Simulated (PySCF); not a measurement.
# Br2 (bromine): levels of theory compared

Wanted: a comparison of 6 runs (B2PLYP/aug-cc-pVTZ, B3LYP/aug-cc-pVTZ, BLYP/aug-cc-pVTZ, CAM-B3LYP/aug-cc-pVTZ, SVWN5/aug-cc-pVTZ, revPBE/aug-cc-pVTZ) of Br2 (bromine). Input form: a Python script.

The results are computed with PySCF 2.14.0.

1 further run of the same task is left out (set aside as unsound or not needed).

**Experimental background.**

Measured properties of the free Br₂ molecule

All values concern gaseous Br₂, and all except those from [15] are compiled in reference works. The equilibrium bond length of the ground state, from molecular spectroscopy, is 228.10 pm [2]. The rotational constants are Bₑ = 0.082107 cm⁻¹ and B₀ = 0.081948 cm⁻¹ [6]. For ⁷⁹Br₂ the harmonic wavenumber ωₑ is 325.321 cm⁻¹ from molecular spectroscopy [2] and 325.26 ± 0.1 cm⁻¹ from resonance Raman scattering of the gas [7]. Another compiled harmonic value is 323.2 cm⁻¹ [8]. The isotopologue matters at this level, since ωₑ of ⁷⁹Br⁸¹Br lies about 2 cm⁻¹ below that of ⁷⁹Br₂.

The spectroscopic dissociation energy D₀ is 1.9707 eV [2]. Spin-orbit coupling stabilises the separated atoms more than the molecule and lowers this energy by roughly 0.3 eV, which is decisive for a calculation that omits it; zero-point motion takes off a further 0.02 eV. At 298 K the bond dissociation energy is given as 46.1 kcal/mol [1] and 193 kJ/mol [3], which agree after conversion.

The formation enthalpy of the gas is 30.91 kJ/mol at 298 K, relative to liquid bromine [4], and 10.922 ± 0.03 kcal/mol at 0 K [5], where the stable element is solid. Both therefore include the cohesion of a condensed phase.

The first ionisation potential is 10.52 eV [12], and the average dipole polarizability is 7.02 × 10⁻²⁴ cm³ [11].

Two Rydberg states were reached from the ground state by (2+1) REMPI in a supersonic jet in helium, at a rotational temperature of about 25 K. The v = 1 level of [²Π₁/₂]c 5d; 0g⁺ was excited at a two-photon energy of about 81405 cm⁻¹ [15]. For the v = 2 level of [²Π₃/₂]c 6d; 0g⁺ the one-photon energy was 40666.5 cm⁻¹ [15], and the transition takes two such photons. These are energies of single vibronic levels, not vertical excitation energies.

Two other bond lengths are 2.284 Å [10] and an average length of 2.286 Å [9]; the equilibrium length above is the one to compare with a calculated energy minimum.

The electron affinity is less certain. It is given as 2.6 eV [14] and 2.53 eV [13], the latter an older value that later measurements place slightly lower.

An absorption maximum of 483 nm is given for ⁷⁹Br₂ [7]. It belongs to the ³Π(0u⁺) component and is not the maximum of the visible band as a whole, which lies near 415 nm.

Sources

[1] a printed reference work, on bond dissociation energies of gaseous molecules
[2] a printed reference work, on vibration-rotation spectra and constants of diatomic molecules
[3] a printed reference work, on chemical bond energies of small molecules
[4] a printed reference work, on standard thermodynamic data and third law
[5] a printed reference work, on enthalpies of formation of small gas molecules
[6] a printed reference work, on rotational constants and moments of inertia of molecules
[7] a printed reference work, on resonance Raman spectroscopy of diatomic species
[8] a printed reference work, on vibrational spectra and constants of diatomic molecules
[9] a printed reference work, on bond lengths and bond energies of small molecules
[10] a printed reference work, on preparation and properties of halogen fluorides
[11] a printed reference work, on average electric dipole polarizabilities of molecules
[12] a printed reference work, on ionic radii, ionisation potentials and electron affinities
[13] a printed reference work, on electron affinities and ionization energies of molecules
[14] a printed reference work, on molecular dipole moments, polarizabilities and electron affinities
[15] "Predissociation Dynamics of Br2 in the [2Π1/2]c5d; 0g+ and [2Π3/2]c6d; 0g+ Rydberg States by Velocity Map Imaging Study" (2022, doi:10.1021/acsomega.2c02921)

The runs below aren't set against these values.

### 1 The system as given

Br2 has 2 atoms, charge 0, and is taken as a singlet. As SMILES, `BrBr`. The coordinates come from a PBE0-D4/def2-TZVP relaxation.

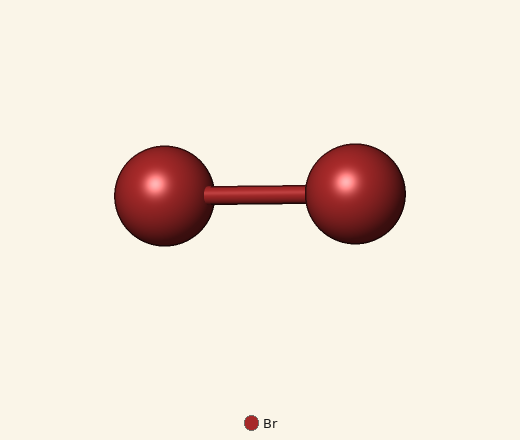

Viewed from a chosen angle; bromine red.

### 2 The energy at B2PLYP/aug-cc-pVTZ (run 1)

calc.py reads:

```python
from pyscf import gto, dft, mp

system = gto.M(
    atom='Br 0.972980 -0.325390 0.498520; Br -0.972980 0.325390 -0.498520',
    verbose=4,
    basis='aug-cc-pvtz',
    max_memory=1860,
    spin=0,
)

myscf = dft.RKS(system)
myscf.xc = '0.53*HF + 0.47*B88, 0.73*LYP'
myscf.grids.level = 5
myscf.conv_tol = 1e-10
myscf.kernel()
if not myscf.converged:
    myscf = myscf.newton().run(myscf.mo_coeff, myscf.mo_occ)

pt = mp.MP2(myscf, frozen=18).run()
e_final = myscf.e_tot + 0.27 * pt.e_corr
print('PT2 part  %.8f' % (0.27 * pt.e_corr))
print('Final energy', e_final)
```

Launch:

```bash
$ OMP_NUM_THREADS=1 python calc.py
```

Log:

```text
PySCF version 2.14.0

[INPUT] num. atoms = 2
[INPUT] num. electrons = 70
[INPUT] charge = 0
[INPUT] spin (= nelec alpha-beta = 2S) = 0
[INPUT] symmetry False subgroup None
[INPUT] Mole.unit = angstrom
[INPUT] Symbol           X                Y                Z      unit          X                Y                Z       unit  Magmom
[INPUT]  1 Br     0.972980000000  -0.325390000000   0.498520000000 AA    1.838665724679  -0.614897983672   0.942066267618 Bohr   0.0
[INPUT]  2 Br    -0.972980000000   0.325390000000  -0.498520000000 AA   -1.838665724679   0.614897983672  -0.942066267618 Bohr   0.0

nuclear repulsion = 284.153756979729
number of shells = 28
number of NR pGTOs = 254
number of NR cGTOs = 118
basis = aug-cc-pvtz
ecp = {}

[... 51 lines left out ...]
converged SCF energy = -5147.45453858774
[... 1 line left out ...]
******** <class 'pyscf.mp.mp2.RMP2'> ********
nocc = 17, nmo = 100
frozen orbitals 18
E(RMP2) = -5148.01135481188  E_corr = -0.556816224136954
E(SCS-RMP2) = -5147.98095538374  E_corr = -0.526416795996411
E_corr(same-spin) = -0.163572314963
E_corr(oppo-spin) = -0.393243909173954
PT2 part  -0.15034038
Final energy -5147.604878968261
```

It took 17 s on 1 thread of Arm Neoverse V1, shared host; peak memory 0.62 GiB.

### 3 A single-point energy at B3LYP/aug-cc-pVTZ (run 2)

calc.py reads:

```python
from pyscf import gto, dft

system = gto.M(
    atom='''
Br       0.972980      -0.325390       0.498520
Br      -0.972980       0.325390      -0.498520
''',
    basis='aug-cc-pvtz',
    spin=0,
    max_memory=1860,
    charge=0,
    verbose=3,
)

mf = dft.RKS(system, xc='b3lyp')
mf.grids.level = 5
mf.conv_tol = 1e-10
mf.kernel()
if not mf.converged:
    mf = mf.newton().run(mf.mo_coeff, mf.mo_occ)

energy = mf.e_tot
print('E(%s) = %.9f' % ('B3LYP', energy))
```

Launch:

```bash
$ OMP_NUM_THREADS=1 python calc.py
```

Log:

```text
converged SCF energy = -5148.45358746577
E(B3LYP) = -5148.453587466
```

Run time: 15 s. Hardware: 1 thread of Arm Neoverse V1, shared host; peak memory 0.62 GiB.

Runs 3 to 5 aren't shown in full; the table further down has their settings and results.

### 4 The energy at revPBE/aug-cc-pVTZ (run 6)

calc.py reads:

```python
from pyscf import gto, dft

mol = gto.Mole()
mol.atom = 'Br 0.972980 -0.325390 0.498520; Br -0.972980 0.325390 -0.498520'
mol.spin = 0
mol.basis = 'aug-cc-pvtz'
mol.max_memory = 1860
mol.verbose = 3
mol.build()

ks = dft.RKS(mol)
ks.xc = 'revpbe'
ks.conv_tol = 1e-10
ks.grids.level = 5
ks.kernel()
if not ks.converged:
    ks = ks.newton().run(ks.mo_coeff, ks.mo_occ)

energy = ks.e_tot
print('E(%s) = %.9f' % ('REVPBE', energy))
```

Launch:

```bash
$ OMP_NUM_THREADS=1 python calc.py
```

Log:

```text
converged SCF energy = -5147.95665085657
E(REVPBE) = -5147.956650857
```

It took 14 s on 1 thread of Arm Neoverse V1, shared host; peak memory 0.62 GiB.

### 5 All runs side by side

```
run                  level  frozen core orbitals   energy (Eh)  dipole moment (D)  HOMO energy (eV)  LUMO energy (eV)  wall time
  1     B2PLYP/aug-cc-pVTZ                    18  -5147.604879               0.00             -9.19             -2.25       17 s
  2      B3LYP/aug-cc-pVTZ                     –  -5148.453587               0.00             -7.87             -3.81       15 s
  3       BLYP/aug-cc-pVTZ                     –  -5148.452799               0.00             -6.68             -4.37       14 s
  4  CAM-B3LYP/aug-cc-pVTZ                     –  -5148.647030               0.00             -9.45             -2.48       51 s
  5      SVWN5/aug-cc-pVTZ                     –  -5141.308383               0.00             -6.99             -4.72       10 s
  6     revPBE/aug-cc-pVTZ                     –  -5147.956651               0.00             -6.81             -4.40       14 s
```

### 6 What came out

| quantity | value |
| --- | --- |
| run 6: total energy | -5147.95665 Eh |
| run 6: dipole moment | 0.00 D |
| run 6: HOMO energy | -6.81 eV |
| run 6: LUMO energy | -4.40 eV |
| run 6: HOMO–LUMO gap | 2.41 eV |

**Reading.** The HOMO–LUMO gap runs from 2.28 eV (SVWN5/aug-cc-pVTZ) to 6.97 eV (CAM-B3LYP/aug-cc-pVTZ). Totals of different functionals can't be ranked against each other. All runs together took 2 min, the longest 51 s.
